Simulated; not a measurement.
# CdS (Hawleyite): elastic constants, part 2 of 2

This session takes CdS (Hawleyite) and sets out to find the equilibrium cell, tighten the relaxation for response calculations and compute the elastic constants.

DFT PBE, scalar-relativistic, plane waves, PAW. Earlier steps stand in the parts before.

### Step 4. A stricter relaxation

Response functions are second derivatives at a minimum, so forces and stress are first brought close to zero on the mesh and occupations that the response runs use.

input.yaml

```yaml
crystal:
  lattice:
    - [0.0, 2.9632113895, 2.9632113895]
    - [2.9632113895, 0.0, 2.9632113895]
    - [2.9632113895, 2.9632113895, 0.0]
  atoms:
    - { symbol: Cd, position: [0.0, 0.0, 0.0] }
    - { symbol: S, position: [0.25, 0.25, 0.25] }
basis:
  ecutwfc: 420
kpoints:
  mp_grid: { grid: [8, 8, 8] }
hamiltonian:
  xc: pbe
scf:
  occupations: { method: fixed }
output:
  forces: true
  stress: true
  eigenvalues: true
relax:
  adjacent_minimum: "off"
  f_tol: 0.001
  max_steps: 60
  cell: { stress_tol: 0.01 }
```

Started as:

```bash
dft run input.yaml --threads 1 --pin off --max-ram 2560MiB --backend cpu --events-out ev --progress --plain --runs-dir out
```

The log of the run, cut to the lines that bear on the results:

```text
Warning: RAYON_NUM_THREADS=1 ignored (pool sized by the plan → 1); use --threads N
[...]
Pseudopotentials: kind: paw
Pseudopotential: Cd, paw, valence charge 20, recommended cutoff 420 eV (normal), Cd.paw
Pseudopotential: S, paw, valence charge 6, recommended cutoff 420 eV (normal), S.paw
Functional definition: PBE
[...]
Crystal: 2 atoms, lattice volume = 52.038 Å³
[...]
--- Relaxed structure (1 steps of the walk, 1 accepted, 1 SCFs on fresh bases) ---
  F+E_penalty+E_count = -9157.82847030 eV   max|allowed force component| = 1.804e-16 eV/Å   (the final SCF, on the basis selected at the relaxed cell)
  cell:  # Å, volume = 52.0377 Å³
    - [0.0, 2.9632113895, 2.9632113895]
    - [2.9632113895, 0.0, 2.9632113895]
    - [2.9632113895, 2.9632113895, 0.0]
  atoms:
    - { symbol: Cd, position: [0.0, 0.0, 0.0] }
    - { symbol: S, position: [0.25, 0.25, 0.25] }
```

Wall time 5.3 s (1 thread of an Arm CPU, shared host); peak memory 0.31 GiB.

Step by step:

```csv
step,energy from step 1 (eV/cell),largest force component (eV/Å),pressure (GPa),volume (Å³)
1,0.0000,0.0000,0.01,52.04
2,0.0000,0.0000,0.01,52.04
```

Step 1 is the start. Step 2 repeats the geometry before it on a plane-wave basis chosen anew for that cell, so its energy need not be comparable with the rows above.

Lengths and angles in the start's conventional setting:

|  | before | after | change |
| --- | --- | --- | --- |
| a (Å) | 5.926 | 5.926 | 0.0 % |
| b (Å) | 5.926 | 5.926 | 0.0 % |
| c (Å) | 5.926 | 5.926 | 0.0 % |
| volume (Å³/atom) | 26.02 | 26.02 | 0.0 % |
| shortest distance (Å) | 2.566 | 2.566 | 0.0 % |
| space group (0.01 Å) | F-43m | F-43m | same |

The run keeps the 24 symmetry operations of the start, so it could not have lowered the symmetry.

### Step 5. Strained cells: the elastic tensor

input.yaml, as its differences from that of step 4:

```diff
@@ -20,6 +20,5 @@
   eigenvalues: true
-relax:
-  adjacent_minimum: "off"
-  f_tol: 0.001
-  max_steps: 60
-  cell: { stress_tol: 0.01 }
+  polarization: {}
+elastic:
+  mode: relaxed_ion
+  stencil: two_point
```

Started as:

```bash
dft run input.yaml --threads 1 --pin off --max-ram 2560MiB --backend cpu --events-out ev --progress --plain --runs-dir out
```

The log of the run:

```text
Warning: RAYON_NUM_THREADS=1 ignored (pool sized by the plan → 1); use --threads N
[... 9 set-up lines as earlier in the session ...]
Crystal: 2 atoms, lattice volume = 52.038 Å³
Basis set: ecut = 420 eV, 965 PW (Γ), exchange–correlation on 60×60×60 points (8 copies of the dense FFT grid, shifted against one another)
Bands: 17, of which v1, the nominal top of the filled ones, is band 13 counted from 1 (12 counted from 0)
[... 2 set-up lines as earlier in the session ...]
k-points: 29 of 512 (time reversal used)
[... 8 set-up lines as earlier in the session ...]
SCF iter   1: F=—  HF=-9157.827773 eV  |F-HF|=—  |Δ(HF+E_count)|=         —  Δρ=6.00e-4  dr2=3.08e-4  ethr=1.77e-3  ⟨swp⟩=4.9  Hψ=2113  notcnv=0  defer=55
preconditioner: auto → none  [insulator: Δε(μ)=1.034 eV  Ē_g=12.175 eV  n_scr=14 (ndim 8)  ℏωp=21.8 eV  f_vac=0.140  ε∞_Penn≈4.2]
SCF iter   2: F=—  HF=-9157.828430 eV  |F-HF|=—  |Δ(HF+E_count)|=   6.57e-4  Δρ=3.34e-4  dr2=3.55e-5  ethr=1.18e-6  ⟨swp⟩=3.2  Hψ=1322  notcnv=0  defer=55
SCF iter   3: F=—  HF=-9157.828441 eV  |F-HF|=—  |Δ(HF+E_count)|=   1.08e-5  Δρ=1.16e-4  dr2=3.40e-6  ethr=1.36e-7  ⟨swp⟩=2.0  Hψ=729  notcnv=0  defer=55
SCF iter   4: F=—  HF=-9157.828465 eV  |F-HF|=—  |Δ(HF+E_count)|=   2.36e-5  Δρ=3.71e-5  dr2=3.31e-7  ethr=1.31e-8  ⟨swp⟩=2.0  Hψ=754  notcnv=0  defer=1
SCF iter   5: F=—  HF=-9157.828470 eV  |F-HF|=—  |Δ(HF+E_count)|=   5.39e-6  Δρ=5.17e-6  dr2=1.62e-8  ethr=1.27e-9  ⟨swp⟩=2.0  Hψ=754  notcnv=0
SCF iter   6: F=—  HF=-9157.828470 eV  |F-HF|=—  |Δ(HF+E_count)|=   5.89e-8  Δρ=2.11e-6  dr2=1.84e-9  ethr=6.22e-11  ⟨swp⟩=2.0  Hψ=754  notcnv=0
SCF iter   7: F=—  HF=-9157.828470 eV  |F-HF|=—  |Δ(HF+E_count)|=   2.18e-9  Δρ=1.97e-7  dr2=1.77e-11  ethr=7.08e-12  ⟨swp⟩=2.1  Hψ=740  notcnv=0
SCF iter   8: F=—  HF=-9157.828470 eV  |F-HF|=—  |Δ(HF+E_count)|=  9.28e-11  Δρ=2.69e-8  dr2=2.81e-13  ethr=6.79e-14 (applied; sched 1.00e-12)  ⟨swp⟩=2.0  Hψ=754  notcnv=0
SCF iter   9: F=-9157.828470 eV  HF=-9157.828470 eV  |F-HF|=0.00e0  |Δ(HF+E_count)|=  1.82e-12  Δρ=1.01e-8  dr2=3.95e-14  ethr=1.00e-12  ⟨swp⟩=5.7  Hψ=2019  notcnv=0
SCF 1 converged in 9 iterations: F = -9157.828470 eV  dr2 = 3.95e-14
Crystal: 2 atoms, lattice volume = 51.934 Å³
Symmetry: 8 space group operations
k-points: 59 of 512 (time reversal used)
[... 2 set-up lines as earlier in the session ...]
iter 1 solved again at ethr=3.04e-5 eV; its pass at ethr=3.10e-3 eV (dr2=7.91e-3 eV) is discarded
SCF iter   1: F=—  HF=-9157.831562 eV  |F-HF|=—  |Δ(HF+E_count)|=         —  Δρ=5.24e-3  dr2=8.02e-3  ethr=3.04e-5  ⟨swp⟩=2.0  Hψ=5856  notcnv=0  defer=118
preconditioner: auto → none  [insulator: Δε(μ)=1.026 eV  Ē_g=12.119 eV  n_scr=14 (ndim 8)  ℏωp=21.9 eV  f_vac=0.140  ε∞_Penn≈4.3]
SCF iter   2: F=—  HF=-9157.828652 eV  |F-HF|=—  |Δ(HF+E_count)|=   2.91e-3  Δρ=1.33e-3  dr2=6.90e-4  ethr=3.04e-5  ⟨swp⟩=2.0  Hψ=1893  notcnv=0  defer=115
SCF iter   3: F=—  HF=-9157.828420 eV  |F-HF|=—  |Δ(HF+E_count)|=   2.32e-4  Δρ=6.30e-4  dr2=8.05e-5  ethr=2.65e-6  ⟨swp⟩=2.0  Hψ=1593  notcnv=0  defer=118
SCF iter   4: F=—  HF=-9157.828389 eV  |F-HF|=—  |Δ(HF+E_count)|=   3.07e-5  Δρ=1.59e-4  dr2=1.09e-5  ethr=3.10e-7  ⟨swp⟩=2.0  Hψ=1769  notcnv=0  defer=31
SCF iter   5: F=—  HF=-9157.828409 eV  |F-HF|=—  |Δ(HF+E_count)|=   1.94e-5  Δρ=2.29e-5  dr2=1.48e-7  ethr=4.18e-8  ⟨swp⟩=2.7  Hψ=1672  notcnv=0
SCF iter   6: F=—  HF=-9157.828417 eV  |F-HF|=—  |Δ(HF+E_count)|=   8.03e-6  Δρ=1.89e-6  dr2=1.12e-9  ethr=5.71e-10  ⟨swp⟩=2.0  Hψ=1693  notcnv=0
SCF iter   7: F=—  HF=-9157.828417 eV  |F-HF|=—  |Δ(HF+E_count)|=  9.53e-10  Δρ=3.13e-7  dr2=3.09e-11  ethr=4.30e-12  ⟨swp⟩=2.0  Hψ=1770  notcnv=0
SCF iter   8: F=—  HF=-9157.828417 eV  |F-HF|=—  |Δ(HF+E_count)|=  3.64e-12  Δρ=1.72e-8  dr2=1.43e-13  ethr=1.19e-13 (applied; sched 1.00e-12)  ⟨swp⟩=2.4  Hψ=1583  notcnv=0
SCF iter   9: F=-9157.828417 eV  HF=-9157.828417 eV  |F-HF|=1.82e-12  |Δ(HF+E_count)|=  1.82e-12  Δρ=1.78e-9  dr2=1.62e-15  ethr=1.00e-12  ⟨swp⟩=4.0  Hψ=3304  notcnv=0
SCF 2 converged in 9 iterations: F = -9157.828417 eV  dr2 = 1.62e-15
NSCF: frozen V_eff on 62 k-points
Crystal: 2 atoms, lattice volume = 52.142 Å³
iter 1 solved again at ethr=3.12e-5 eV; its pass at ethr=3.10e-3 eV (dr2=8.11e-3 eV) is discarded
SCF iter   1: F=—  HF=-9157.831596 eV  |F-HF|=—  |Δ(HF+E_count)|=         —  Δρ=5.23e-3  dr2=8.02e-3  ethr=3.12e-5  ⟨swp⟩=2.0  Hψ=5851  notcnv=0  defer=117
preconditioner: auto → none  [insulator: Δε(μ)=1.048 eV  Ē_g=12.216 eV  n_scr=14 (ndim 8)  ℏωp=21.8 eV  f_vac=0.140  ε∞_Penn≈4.2]
SCF iter   2: F=—  HF=-9157.828702 eV  |F-HF|=—  |Δ(HF+E_count)|=   2.89e-3  Δρ=1.32e-3  dr2=6.86e-4  ethr=3.08e-5  ⟨swp⟩=2.1  Hψ=1892  notcnv=0  defer=117
SCF iter   3: F=—  HF=-9157.828475 eV  |F-HF|=—  |Δ(HF+E_count)|=   2.27e-4  Δρ=6.26e-4  dr2=8.00e-5  ethr=2.64e-6  ⟨swp⟩=2.0  Hψ=1594  notcnv=0  defer=117
SCF iter   4: F=—  HF=-9157.828444 eV  |F-HF|=—  |Δ(HF+E_count)|=   3.14e-5  Δρ=1.59e-4  dr2=1.11e-5  ethr=3.08e-7  ⟨swp⟩=2.0  Hψ=1769  notcnv=0  defer=22
SCF iter   5: F=—  HF=-9157.828438 eV  |F-HF|=—  |Δ(HF+E_count)|=   5.23e-6  Δρ=2.30e-5  dr2=1.50e-7  ethr=4.25e-8  ⟨swp⟩=2.7  Hψ=1674  notcnv=0
SCF iter   6: F=—  HF=-9157.828431 eV  |F-HF|=—  |Δ(HF+E_count)|=   7.89e-6  Δρ=1.95e-6  dr2=1.15e-9  ethr=5.78e-10  ⟨swp⟩=2.0  Hψ=1710  notcnv=0
SCF iter   7: F=—  HF=-9157.828431 eV  |F-HF|=—  |Δ(HF+E_count)|=   1.19e-9  Δρ=2.69e-7  dr2=2.27e-11  ethr=4.43e-12  ⟨swp⟩=2.0  Hψ=1770  notcnv=0
SCF iter   8: F=—  HF=-9157.828431 eV  |F-HF|=—  |Δ(HF+E_count)|=    0.00e0  Δρ=1.33e-8  dr2=1.04e-13  ethr=8.73e-14 (applied; sched 1.00e-12)  ⟨swp⟩=2.5  Hψ=1700  notcnv=0
SCF iter   9: F=-9157.828431 eV  HF=-9157.828431 eV  |F-HF|=1.82e-12  |Δ(HF+E_count)|=  3.64e-12  Δρ=1.27e-9  dr2=1.04e-15  ethr=1.00e-12  ⟨swp⟩=4.0  Hψ=2921  notcnv=0
SCF 3 converged in 9 iterations: F = -9157.828431 eV  dr2 = 1.04e-15
NSCF: frozen V_eff on 62 k-points
Symmetry: 4 space group operations
k-points: 95 of 512 (time reversal used)
iter 1 solved again at ethr=5.57e-6 eV; its pass at ethr=3.10e-3 eV (dr2=1.45e-3 eV) is discarded
SCF iter   1: F=—  HF=-9157.829165 eV  |F-HF|=—  |Δ(HF+E_count)|=         —  Δρ=2.16e-3  dr2=1.43e-3  ethr=5.57e-6  ⟨swp⟩=2.1  Hψ=10118  notcnv=0  defer=189
preconditioner: auto → none  [insulator: Δε(μ)=1.035 eV  Ē_g=12.168 eV  n_scr=14 (ndim 8)  ℏωp=21.8 eV  f_vac=0.140  ε∞_Penn≈4.2]
SCF iter   2: F=—  HF=-9157.828521 eV  |F-HF|=—  |Δ(HF+E_count)|=   6.44e-4  Δρ=8.48e-4  dr2=1.72e-4  ethr=5.49e-6  ⟨swp⟩=2.9  Hψ=2908  notcnv=0  defer=190
SCF iter   3: F=—  HF=-9157.828464 eV  |F-HF|=—  |Δ(HF+E_count)|=   5.69e-5  Δρ=1.15e-4  dr2=4.25e-6  ethr=6.60e-7  ⟨swp⟩=2.3  Hψ=2800  notcnv=0  defer=4
SCF iter   4: F=—  HF=-9157.828428 eV  |F-HF|=—  |Δ(HF+E_count)|=   3.55e-5  Δρ=1.81e-5  dr2=8.15e-8  ethr=1.63e-8  ⟨swp⟩=2.3  Hψ=2487  notcnv=0  defer=1
SCF iter   5: F=—  HF=-9157.828434 eV  |F-HF|=—  |Δ(HF+E_count)|=   6.12e-6  Δρ=4.57e-6  dr2=1.60e-8  ethr=3.13e-10  ⟨swp⟩=2.0  Hψ=2850  notcnv=0
SCF iter   6: F=—  HF=-9157.828434 eV  |F-HF|=—  |Δ(HF+E_count)|=   4.31e-9  Δρ=1.00e-6  dr2=5.95e-10  ethr=6.17e-11  ⟨swp⟩=2.1  Hψ=2430  notcnv=0
SCF iter   7: F=—  HF=-9157.828434 eV  |F-HF|=—  |Δ(HF+E_count)|=  4.55e-11  Δρ=2.66e-7  dr2=2.62e-11  ethr=2.29e-12  ⟨swp⟩=2.1  Hψ=2493  notcnv=0
SCF iter   8: F=—  HF=-9157.828434 eV  |F-HF|=—  |Δ(HF+E_count)|=  1.27e-11  Δρ=6.42e-8  dr2=1.49e-12  ethr=1.01e-13 (applied; sched 1.00e-12)  ⟨swp⟩=2.0  Hψ=2831  notcnv=0
SCF iter   9: F=-9157.828434 eV  HF=-9157.828434 eV  |F-HF|=1.82e-12  |Δ(HF+E_count)|=  1.82e-12  Δρ=1.75e-8  dr2=9.99e-14  ethr=1.00e-12  ⟨swp⟩=5.0  Hψ=5564  notcnv=0
SCF 4 converged in 9 iterations: F = -9157.828434 eV  dr2 = 9.99e-14
relax step   1: F+E_penalty+E_count = -9157.82843426 eV  Δ(F+E_penalty+E_count) = +0.000e0 eV  max|allowed force component| = 1.047e-2 eV/Å  Δτ_max = 0.0000 Å  (9 SCF iters, accepted)
[... 12 lines left out ...]
relax step   2: F+E_penalty+E_count = -9157.82844521 eV  Δ(F+E_penalty+E_count) = -1.095e-5 eV  max|allowed force component| = 3.999e-3 eV/Å  Δτ_max = 0.0008 Å  (8 SCF iters, accepted)
[... 8 lines left out ...]
relax step   3: F+E_penalty+E_count = -9157.82844708 eV  Δ(F+E_penalty+E_count) = -1.868e-6 eV  max|allowed force component| = 6.022e-8 eV/Å  Δτ_max = 0.0005 Å  (7 SCF iters, accepted)
[... 21 lines left out ...]
relax step   1: F+E_penalty+E_count = -9157.82843426 eV  Δ(F+E_penalty+E_count) = +0.000e0 eV  max|allowed force component| = 1.047e-2 eV/Å  Δτ_max = 0.0000 Å  (9 SCF iters, accepted)
[... 10 lines left out ...]
relax step   2: F+E_penalty+E_count = -9157.82844521 eV  Δ(F+E_penalty+E_count) = -1.095e-5 eV  max|allowed force component| = 3.999e-3 eV/Å  Δτ_max = 0.0008 Å  (8 SCF iters, accepted)
[... 8 lines left out ...]
relax step   3: F+E_penalty+E_count = -9157.82844708 eV  Δ(F+E_penalty+E_count) = -1.868e-6 eV  max|allowed force component| = 5.860e-8 eV/Å  Δτ_max = 0.0005 Å  (7 SCF iters, accepted)
iter 1 solved again at ethr=1.00e-12 eV; its pass at ethr=3.10e-3 eV (dr2=5.17e-11 eV) is discarded
SCF iter   1: F=—  HF=-9157.828453 eV  |F-HF|=—  |Δ(HF+E_count)|=         —  Δρ=4.17e-7  dr2=5.00e-11  ethr=1.00e-12  ⟨swp⟩=2.2  Hψ=8081  notcnv=0  defer=3
SCF iter   2: F=—  HF=-9157.828447 eV  |F-HF|=—  |Δ(HF+E_count)|=   5.75e-6  Δρ=3.20e-7  dr2=6.28e-11  ethr=1.92e-13 (applied; sched 1.00e-12)  ⟨swp⟩=3.0  Hψ=3705  notcnv=0  defer=3
SCF iter   3: F=—  HF=-9157.828447 eV  |F-HF|=—  |Δ(HF+E_count)|=  1.64e-11  Δρ=1.67e-7  dr2=1.03e-11  ethr=2.41e-13 (applied; sched 1.00e-12)  ⟨swp⟩=2.0  Hψ=1804  notcnv=0  defer=3
SCF iter   4: F=—  HF=-9157.828447 eV  |F-HF|=—  |Δ(HF+E_count)|=  3.64e-12  Δρ=1.12e-7  dr2=3.67e-12  ethr=3.94e-14 (applied; sched 1.00e-12)  ⟨swp⟩=1.0  Hψ=1615  notcnv=0  defer=3
SCF iter   5: F=—  HF=-9157.828447 eV  |F-HF|=—  |Δ(HF+E_count)|=    0.00e0  Δρ=8.03e-8  dr2=1.83e-12  ethr=1.41e-14 (applied; sched 1.00e-12)  ⟨swp⟩=1.0  Hψ=1615  notcnv=0  defer=3
SCF iter   6: F=—  HF=-9157.828447 eV  |F-HF|=—  |Δ(HF+E_count)|=  3.64e-12  Δρ=2.48e-8  dr2=1.73e-13  ethr=7.04e-15 (applied; sched 1.00e-12)  ⟨swp⟩=2.0  Hψ=1822  notcnv=0  defer=3
SCF iter   7: F=-9157.828447 eV  HF=-9157.828447 eV  |F-HF|=3.64e-12  |Δ(HF+E_count)|=  3.64e-12  Δρ=1.37e-8  dr2=5.38e-14  ethr=1.00e-12  ⟨swp⟩=3.9  Hψ=4247  notcnv=0
SCF 11 converged in 7 iterations: F = -9157.828447 eV  dr2 = 5.38e-14
NSCF: frozen V_eff on 98 k-points
NSCF: frozen V_eff on 32 k-points
SCF converged after 9 iterations
Free energy (F): -9157.828470 eV
Harris-Foulkes:  -9157.828470 eV  (|F-HF|=0.00e0)
Internal energy: -9157.828470 eV  (E = F + TS)
E sigma→0 (E₀):  -9157.828470 eV
Fermi energy:    6.254899 eV
--- Per-component energies (eV) ---
  E_band       = -520.638737
  E_kinetic    = 610.840221
  E_local      = -4082.749806  (includes V_loc(G=0)·N_el)
  E_nonlocal   = 62.198119
  E_hartree    = 1871.525736
  E_xc         = -273.397247
  E_vxc        = -308.430041  (∫ρ·V_xc dr)
  E_paw        = -4683.904918  (= ΣΔE_a)
  E_vpaw       = -545.548722  (= ΣTr[D̂ρ^β])
  E_aug_tail   = 0.000015  (compensation charges beyond the density's cutoff)
  E_ewald      = -2662.340590
  E_smearing   = -0.000000  (= −TS)
  E_closure    = -0.000000  (closes the sum)
  Σ components = -9157.828470   (vs F -9157.828470, Δ=0.00e0)
--- Forces (eV/Å), atoms counted from 1 ---
  atom   1  Cd     0.00000000    -0.00000000     0.00000000
  atom   2  S     -0.00000000     0.00000000     0.00000000
  max |Σ_I F_I| component: 1.11e-16 eV/Å
--- Stress (GPa, compression-positive) ---
        0.006299       0.000000      -0.000000
       -0.000000       0.006299       0.000000
       -0.000000       0.000000       0.006299
  P = ⅓ Tr σ = 0.0063 GPa (0.063 kbar)
--- Band table (eV; the first three rows and the last of 29) ---
  k-point 0: bands = ["-94.9626", "-56.0341", "-56.0341", "-56.0341", "-5.8302", "-1.3079", "-1.3079", "-1.3079", "-0.8898", "-0.8898", "6.2549", "6.2549", "6.2549", "7.2966", "12.7865", "12.7865", "12.7865"]
  k-point 1: bands = ["-94.9626", "-56.0342", "-56.0341", "-56.0341", "-5.7742", "-1.2881", "-1.2881", "-1.2562", "-0.8906", "-0.8906", "5.2626", "6.1442", "6.1442", "8.1293", "12.5144", "12.9722", "12.9722"]
  k-point 2: bands = ["-94.9626", "-56.0343", "-56.0341", "-56.0341", "-5.6382", "-1.2452", "-1.2452", "-1.0767", "-0.8858", "-0.8858", "3.8771", "5.8940", "5.8940", "8.9297", "12.4743", "13.2632", "13.2632"]
  k-point 28: bands = ["-94.9626", "-56.0345", "-56.0344", "-56.0343", "-5.3291", "-1.0988", "-1.0887", "-0.9239", "-0.8810", "-0.3339", "2.5808", "4.1965", "4.2344", "11.4729", "11.6911", "13.3830", "14.2913"]
--- Elastic constants: 2 strain directions × 2 members + reference (group order 24) ---
  dense FFT box of the reference and of every strained cell: 30×30×30
  strains applied: 11, 23; error gains: componentwise 1.00 (the most a stress slope's error grows in a printed constant), spectral 1.73 (1 for all six strains in a standard setting)
  C = ∂σ_k/∂η_j (tension-positive GPa; Voigt order 11 22 33 23 13 12):
        66.602     46.896     46.896     -0.000      0.000      0.000
        46.896     66.602     46.896     -0.000      0.000      0.000
        46.896     46.896     66.602     -0.000      0.000      0.000
         0.000     -0.000     -0.000     25.776     -0.000      0.000
         0.000      0.000     -0.000     -0.000     25.776     -0.000
        -0.000      0.000     -0.000      0.000     -0.000     25.776
  reference stress σ⁰ (GPa):     -0.006     -0.006     -0.006     -0.000      0.000      0.000
  C* (energy form; C + prestress term) asymmetry max|C*_kj − C*_jk| = 2.132e-14 GPa — a small one proves nothing (zero by symmetry where the batch's group is 432, −43m or m−3m); a large one is finite-difference/SCF noise where every solve meets its electron count
  moduli (Voigt/Reuss/Hill, GPa): K = 53.46/53.46/53.46   G = 19.41/15.66/17.53   E = 47.41   ν = 0.352
  mechanically stable: yes (min eigenvalue of sym C = 19.71 GPa)
  e, the proper piezoelectric tensor (elastic.mode: relaxed_ion; C/m²; rows x y z; Voigt order 11 22 33 23 13 12):
       0.00000    0.00000    0.00000    0.18357    0.00000    0.00000
       0.00000    0.00000   -0.00000   -0.00000    0.18357    0.00000
       0.00000   -0.00000   -0.00000    0.00000    0.00000    0.18357
  ±, each entry's uncertainty from the finite density of the strings (C/m²), an estimate: the size of the correction for it that the entry includes:
       0.00000    0.00000    0.00000    0.00425    0.00000    0.00000
       0.00000    0.00000    0.00000    0.00000    0.00425    0.00000
       0.00000    0.00000    0.00000    0.00000    0.00000    0.00425
  the group's symmetry takes up to 3.3e-8 C/m² out of the measured responses: error of the strings' finite density and of the mesh across them, as far as it breaks the symmetry (raise kpoints.mp_grid and any string_points); the largest step of a string from the reference is 0.009 rad
  strain η (Voigt 11):  stress-route row diagonal C_11 = 66.60 GPa, energy-path curvature d²(F+E_count+ΔE)/dδ²/Ω₀ = 66.61 GPa
         δ    σ_11 (GPa)             F (eV)   n_scf  n_hpsi   n_pw
    -2.000e-3      -0.1398       -9157.8284167       9   21630   1036   relax 0 steps, max|allowed force component| 5.55e-17 eV/Å
     2.000e-3       0.1266       -9157.8284306       9   21375   1036   relax 0 steps, max|allowed force component| 5.55e-17 eV/Å
  strain η (Voigt 23):  stress-route row diagonal C_44 = 25.78 GPa, energy-path curvature d²(F+E_count+ΔE)/dδ²/Ω₀ = 25.78 GPa
         δ    σ_23 (GPa)             F (eV)   n_scf  n_hpsi   n_pw
    -2.000e-3      -0.0516       -9157.8284471       7   23697   1036   relax 3 steps, max|allowed force component| 6.02e-8 eV/Å
     2.000e-3       0.0516       -9157.8284471       7   23671   1036   relax 3 steps, max|allowed force component| 5.86e-8 eV/Å
--- Formal polarisation (Berry phase): one branch of a lattice of values; only differences between neighbouring runs are physical ---
  axis  mesh            electronic          ionic      p = total  spread (rad)  least overlap  resolved gap  δp at fixed H ≤   (phases in cycles; p mod 2; gap in eV; gap and δp judge the states as solved, not the mesh's step, its correction or the SCF's stop)
  b1    8×8×8          -0.00000000     1.50000000     1.50000000      0.228339         0.8489        1.0417           3.4e-6
  b2    8×8×8          -0.00000000     1.50000000     1.50000000      0.228339         0.8489        1.0417           3.4e-6
  b3    8×8×8           0.00000000     1.50000000     1.50000000      0.228339         0.8489        1.0417           3.4e-6
  quantum along a1:   0.16106075 e/Å² =   258.047778 µC/cm²
  quantum along a2:   0.16106075 e/Å² =   258.047778 µC/cm²
  quantum along a3:   0.16106075 e/Å² =   258.047778 µC/cm²
  P = (  0.17083073,   0.17083073,   0.17083073) e/Å² = (  273.701000,   273.701000,   273.701000) µC/cm²  (mod the quanta)
```

Wall time 94 s (1 thread of an Arm CPU, shared host); peak memory 0.49 GiB.

What follows for a polycrystal (Hill averages; density 4.610 g/cm³):

| quantity | value |
| --- | --- |
| bulk modulus B | 53.5 GPa |
| shear modulus G | 17.5 GPa |
| B/G | 3.05 |
| universal anisotropy index | 1.20 |
| sound speeds v_l, v_t | 4083, 1950 m/s |
| Debye temperature Θ | 220 K |

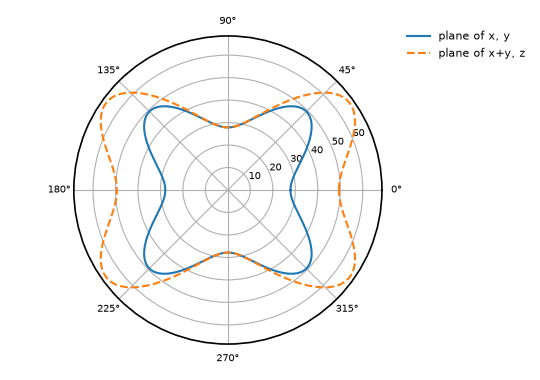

Young's modulus (GPa, as the radius) by direction in planes through the Cartesian axes; the angle runs from the first direction named to the second, and planes that repeat another are left out.

Proper relaxed-ion piezoelectric tensor e (C/m²; columns xx yy zz yz xz xy; signs follow the cell's orientation):

```
x   0.000 0.000 0.000 0.184 0.000 0.000
y   0.000 0.000 0.000 0.000 0.184 0.000
z   0.000 0.000 0.000 0.000 0.000 0.184
```

Strain coefficients d = e·C⁻¹ (pC/N):

```
x   0.0 0.0 0.0 7.1 0.0 0.0
y   0.0 0.0 0.0 0.0 7.1 0.0
z   0.0 0.0 0.0 0.0 0.0 7.1
```

### Step 6. What came out

The summary covers parts 1 to 2. Changes of volume or cell count from the first structure of part 1.

| quantity | value |
| --- | --- |
| relaxed cell (conventional) | a = 5.926 Å, b = 5.926 Å, c = 5.926 Å, α = 90.00°, β = 90.00°, γ = 90.00° |
| space group (0.01 Å) | F-43m (No. 216) |
| volume | 26.02 Å³/atom |
| formation energy (elements from runs with the same settings, not shown) | -0.66 eV/atom |
| C11, C12, C44 (relaxed-ion) | 67, 47, 26 GPa |
| B, G, E (Hill) (relaxed-ion) | 53, 18, 47 GPa |
| Poisson ratio (relaxed-ion) | 0.35 |
| Debye temperature | 220 K |
| largest piezoelectric component e, in size (relaxed-ion) | 0.18 C/m² |

**Reading.** The cell grew by 4.9 % in volume on relaxing. PBE usually gives cells somewhat too large. Against the measured lattice constant a of CdS, 5.825 Å (300 K; a printed reference work, monograph), the calculated 5.926 Å is off by +1.7 %. That is the cell relaxed with PBE, without thermal expansion or zero-point motion. It is stable against strain: the least eigenvalue of C is 20 GPa. B/G = 3.05 lies over 1.75, which by Pugh's rule of thumb suggests ductile behaviour (a rule drawn from metals; insulators like this are brittle in practice); Young's modulus ranges from about 28 to 67 GPa with direction. Lacking a centre of inversion, it is piezoelectric, with |d| up to 7.1 pC/N.

Hardware used for the timed runs behind this: one thread of Intel Xeon Platinum 8375C (Ice Lake), where recorded. Some machines were shared with other jobs. The program was a development build.
